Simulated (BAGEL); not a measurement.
**One shape, several levels: doublet [HNO2]+**

Aim: a comparison of 5 runs (UHF/3-21G, ROHF/6-31G*, UHF/6-31G*, ROHF/def2-TZVP, FCI/STO-3G) of doublet [HNO2]+. 

Program for the calculation: BAGEL 1.2.2.

**What is known from experiment.**

Nitrous acid has planar trans and cis conformers, which need separate calculations. For the ideal gas at 0 K, a reference work gives formation enthalpies from the elements of $-17.37 \pm 0.32$ kcal/mol (trans) and $-16.85 \pm 0.32$ kcal/mol (cis) [1]. Another compilation gives $-78.66$ and $-76.57$ kJ/mol, respectively, for the gas [2]; these fit room temperature rather than 0 K, since the thermal shift makes the formation enthalpy more negative by roughly 6 kJ/mol. Both place trans lower, by $0.52$ kcal/mol [1] and $2.09$ kJ/mol [2]. Zero-point energy makes the 0 K formation enthalpies less negative than static reaction energies, by roughly 5 kcal/mol. The total dipole moment of the gas-phase cis conformer is compiled as $1.423$ D [4].

Infrared spectra were taken at 11 K in solid argon, on material sublimed from electron-irradiated ice and redeposited with the argon; both conformers were identified by comparison with literature band positions [3]. The trans lines include the O–H stretch at $3568.4$ cm$^{-1}$, the N=O stretch at $1688.1$ cm$^{-1}$ and, as the lower member of a close pair, the N–O–H bend at $1263.8$ cm$^{-1}$ [3]. For cis, the N=O stretch lies at $1632.8$ cm$^{-1}$ and the N–O stretch at $850.2$ cm$^{-1}$ [3]. These are anharmonic fundamentals of a molecule held in a matrix. A harmonic calculation should place the O–H stretch higher, by roughly 200 cm$^{-1}$, mostly through anharmonicity, with a smaller contribution from the lowering of this mode by argon.

Sources

[1] a printed reference work, on enthalpies of formation of small gas molecules
[2] a printed reference work, on thermochemical data and chemical exergy of inorganic compounds
[3] "VIZSLA -- Versatile Ice Zigzag Sublimation Setup for Laboratory Astrochemistry" (2021, arXiv:2107.00445)
[4] a printed reference work, on electric dipole moments of small molecules

The runs below aren't set against these values.

## (1) The system as given

The species is [HNO2]+ (4 atoms), meant as a doublet with charge +1. As SMILES of the parent species, `O=NO`. The shape is that of a PBE0-D4/def2-TZVP optimisation. That shape belongs to the parent species and isn't relaxed for this state.

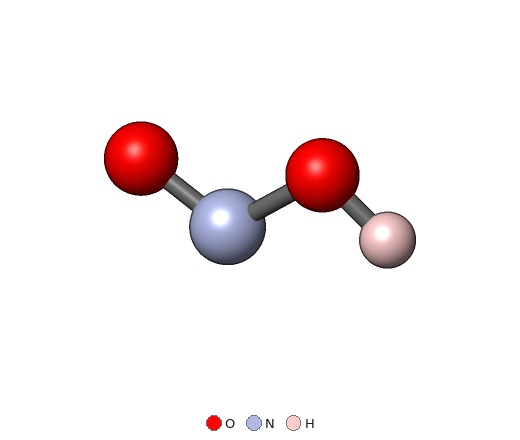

Viewed from a chosen angle; oxygen red, nitrogen light blue, hydrogen pink.

## (2) A single-point energy at UHF/3-21G (density fitting with cc-pvqz-jkfit) (run 1)

input.json reads:

```json
{ "bagel" : [

{
  "title" : "molecule",
  "basis" : "3-21g",
  "df_basis" : "cc-pvqz-jkfit",
  "angstrom" : true,
  "geometry" : [
    { "atom" : "O", "xyz" : [    0.413650,    0.047230,    1.437260 ] },
    { "atom" : "N", "xyz" : [    0.320150,   -0.419400,    0.377370 ] },
    { "atom" : "O", "xyz" : [   -0.362650,    0.434660,   -0.492650 ] },
    { "atom" : "H", "xyz" : [   -0.371140,   -0.062490,   -1.321980 ] }
  ]
},
{
  "title" : "uhf",
  "charge" : 1,
  "nopen" : 1
},
{
  "title" : "print",
  "file" : "orbitals.molden",
  "orbitals" : true
}

]}
```

On the command line:

```console
$ BAGEL_NUM_THREADS=1 BAGEL input.json > input.out
```

Output:

```text
* using 1 threads per process

  ===============================================================
  ===============================================================

  *** Geometry ***

  { "atom" : "O", "xyz" : [      0.781685,      0.089252,      2.716028 ] },
  { "atom" : "N", "xyz" : [      0.604996,     -0.792551,      0.713126 ] },
  { "atom" : "O", "xyz" : [     -0.685309,      0.821388,     -0.930974 ] },
  { "atom" : "H", "xyz" : [     -0.701353,     -0.118089,     -2.498180 ] },

  Number of auxiliary basis functions:      369

  Since a DF basis is specified, we compute 2- and 3-index integrals:
    o Being stored without compression. Storage requirement is 0.002 GB

  Number of basis functions:       29
  Number of electrons      :       24

    * METHOD: MOLECULE                             0.08

  *** Open-shell HF ***

  === Nuclear Repulsion ===
    70.5538671060

      * DIIS with orbital gradients will be used.

  === UHF iteration (3-21g) ===
      0       -202.91410573          0.09032502           0.01
      1       -202.96449230          0.09242346           0.01
      2       -202.97676755          0.08640508           0.01
      3       -203.07187139          0.00741450           0.01
      4       -203.07402873          0.00378148           0.01
      5       -203.07606516          0.00303915           0.01
      6       -203.07775131          0.00233992           0.01
      7       -203.07923050          0.00191287           0.01
      8       -203.08201678          0.00068853           0.01
      9       -203.08194523          0.00083213           0.01
[... 18 lines of this table left out ...]
     28       -203.08294461          0.00000005           0.01
     29       -203.08294461          0.00000003           0.01
     30       -203.08294461          0.00000002           0.01
     31       -203.08294461          0.00000000           0.01
    * SCF iteration converged.

    * S^2 (UHF) is 0.9012

    * Permanent dipole moment:
           (   -0.035446,     0.523019,     0.726462) a.u.

    * METHOD: UHF                                  0.46

    * METHOD: PRINT                                0.00

  ===============================================================
```

Run time: 0.66 s. Hardware: 1 thread of Arm Neoverse V1, shared host.

## (3) A single-point energy at ROHF/6-31G(d) (density fitting with cc-pvqz-jkfit, spherical functions) (run 2)

hf.json reads:

```json
{ "bagel": [

{
  "title": "molecule",
  "basis": "6-31gs.json",
  "df_basis": "cc-pvqz-jkfit",
  "angstrom": "true",
  "geometry": [
    { "atom": "O", "xyz": [       0.413650,       0.047230,       1.437260 ] },
    { "atom": "N", "xyz": [       0.320150,      -0.419400,       0.377370 ] },
    { "atom": "O", "xyz": [      -0.362650,       0.434660,      -0.492650 ] },
    { "atom": "H", "xyz": [      -0.371140,      -0.062490,      -1.321980 ] }
  ]
},

{
  "title": "rohf",
  "charge": 1,
  "nopen": 1
},

{
  "title": "print",
  "file": "orbitals.molden",
  "orbitals": "true"
}

]}
```

The basis set 6-31G* is read from a file made from the Basis Set Exchange's data (not shown).

On the command line:

```console
$ BAGEL_NUM_THREADS=1 BAGEL hf.json > hf.out
```

Output:

```text
* using 1 threads per process

  ===============================================================
  ===============================================================

  *** Geometry ***

  { "atom" : "O", "xyz" : [      0.781685,      0.089252,      2.716028 ] },
  { "atom" : "N", "xyz" : [      0.604996,     -0.792551,      0.713126 ] },
  { "atom" : "O", "xyz" : [     -0.685309,      0.821388,     -0.930974 ] },
  { "atom" : "H", "xyz" : [     -0.701353,     -0.118089,     -2.498180 ] },

  Number of auxiliary basis functions:      369

  Since a DF basis is specified, we compute 2- and 3-index integrals:
    o Being stored without compression. Storage requirement is 0.006 GB

  Number of basis functions:       44
  Number of electrons      :       24

    * METHOD: MOLECULE                             0.09

  *** Open-shell HF ***

  === Nuclear Repulsion ===
    70.5538671060

      * DIIS with orbital gradients will be used.

  === ROHF iteration (6-31gs.json) ===
      0       -204.07495194          0.06898038           0.02
      1       -204.11061543          0.06493542           0.02
      2       -204.12136406          0.06113884           0.02
      3       -204.22759517          0.00578244           0.02
      4       -204.22985272          0.00300320           0.02
      5       -204.23218871          0.00258310           0.02
      6       -204.23416676          0.00237323           0.02
      7       -204.23591935          0.00219342           0.02
      8       -204.23933159          0.00098487           0.02
      9       -204.24125509          0.00083409           0.02
     10       -204.24090154          0.00080514           0.02
     11       -204.24186422          0.00038961           0.02
     12       -204.24140244          0.00012044           0.02
     13       -204.24162822          0.00004490           0.02
     14       -204.24162393          0.00002475           0.02
     15       -204.24160542          0.00001051           0.02
     16       -204.24161431          0.00000581           0.02
     17       -204.24161412          0.00000259           0.02
     18       -204.24161400          0.00000078           0.02
     19       -204.24161295          0.00000043           0.02
     20       -204.24161287          0.00000020           0.02
     21       -204.24161298          0.00000008           0.02
     22       -204.24161296          0.00000005           0.02
     23       -204.24161297          0.00000002           0.02
     24       -204.24161297          0.00000001           0.02
    * SCF iteration converged.

    * S^2 (ROHF) is 0.7500

    * Permanent dipole moment:
           (   -0.057699,     0.500940,     0.617648) a.u.

    * METHOD: ROHF                                 0.58

    * METHOD: PRINT                                0.01

  ===============================================================
```

It took 0.8 s on 1 thread of Arm Neoverse V1, shared host.

Runs 3 to 4 aren't shown in full; the table further down has their settings and results.

## (4) A single-point energy at FCI/STO-3G (density fitting with cc-pvqz-jkfit) (run 5)

calc.json reads:

```json
{ "bagel" : [

{
  "title" : "molecule",
  "basis" : "sto-3g",
  "df_basis" : "cc-pvqz-jkfit",
  "angstrom" : true,
  "geometry" : [
    { "atom" : "O", "xyz" : [       0.413650,       0.047230,       1.437260 ] },
    { "atom" : "N", "xyz" : [       0.320150,      -0.419400,       0.377370 ] },
    { "atom" : "O", "xyz" : [      -0.362650,       0.434660,      -0.492650 ] },
    { "atom" : "H", "xyz" : [      -0.371140,      -0.062490,      -1.321980 ] }
  ]
},

{
  "title" : "hf",
  "charge" : 2
},

{
  "title" : "fci",
  "nstate" : 1,
  "charge" : 1,
  "ncore" : 3,
  "nspin" : 1
}

]}
```

On the command line:

```console
$ BAGEL_NUM_THREADS=1 BAGEL calc.json > calc.out
```

Output:

```text
* using 1 threads per process

  ===============================================================
  ===============================================================

  *** Geometry ***

  { "atom" : "O", "xyz" : [      0.781685,      0.089252,      2.716028 ] },
  { "atom" : "N", "xyz" : [      0.604996,     -0.792551,      0.713126 ] },
  { "atom" : "O", "xyz" : [     -0.685309,      0.821388,     -0.930974 ] },
  { "atom" : "H", "xyz" : [     -0.701353,     -0.118089,     -2.498180 ] },

  Number of auxiliary basis functions:      369

  Since a DF basis is specified, we compute 2- and 3-index integrals:
    o Being stored without compression. Storage requirement is 0.001 GB

  Number of basis functions:       16
  Number of electrons      :       24

[... 15 lines left out ...]
    * SCF iteration converged.
[... 1 line left out ...]
    * Permanent dipole moment:
[... 53 lines left out ...]
     * ci vector, state   0, <S^2> = 0.7500
       22222222a....    -0.8984830638
       2222.222a2...    -0.1045072852
       2222a222ab...     0.0923457171
       2222b222aa...    -0.0864579278
       222222ab2a...    -0.0847678960
       2222222.a2...    -0.0846474727
       2222222a.ba..     0.0676962392
       222222b2a.a..     0.0676123084
       222222aa2b...    -0.0670323333
       222222b2a..a.    -0.0612799728
       22222b22a.a..    -0.0606146418
       222222a2a..b.     0.0588558747
       2222222b.aa..     0.0582373633
       22222222..a..     0.0537330377
       222a222b2a...     0.0533870773
       222222a2b.a..     0.0531185351
       2222ba222a...    -0.0510208463
       2222b2a22a...    -0.0507275312

    * METHOD: FCI                                 48.51

  ===============================================================
```

Wall time 49 s (1 thread of Arm Neoverse V1, shared host); peak memory 1.6 GiB.

## (5) Overview of the runs

| run | level | start charge | start multiplicity | energy (Eh) | ⟨S²⟩ | wall time |
| --- | --- | --- | --- | --- | --- | --- |
| 1 | UHF/3-21G (density fitting with cc-pvqz-jkfit) | – | – | -203.082945 | 0.901 | 0.66 s |
| 2 | ROHF/6-31G* (density fitting with cc-pvqz-jkfit, spherical functions) | – | – | -204.241613 | 0.750 | 0.8 s |
| 3 | UHF/6-31G* (density fitting with cc-pvqz-jkfit, spherical functions) | – | – | -204.253675 | 0.854 | 0.97 s |
| 4 | ROHF/def2-TZVP (density fitting with cc-pvqz-jkfit) | – | – | -204.341591 | 0.750 | 2 s |
| 5 | FCI/STO-3G (density fitting with cc-pvqz-jkfit) | 2 | 1 | -201.832728 | – | 49 s |

## (6) Summary of results

| quantity | value |
| --- | --- |
| run 5: total energy | -201.83273 Eh |

**Reading.** In run 5 the basis is minimal, so the values are rough. Spin contamination of the reference: run 1 ⟨S²⟩ = 0.90, run 3 ⟨S²⟩ = 0.85. All runs together took 53 s, the longest 49 s.
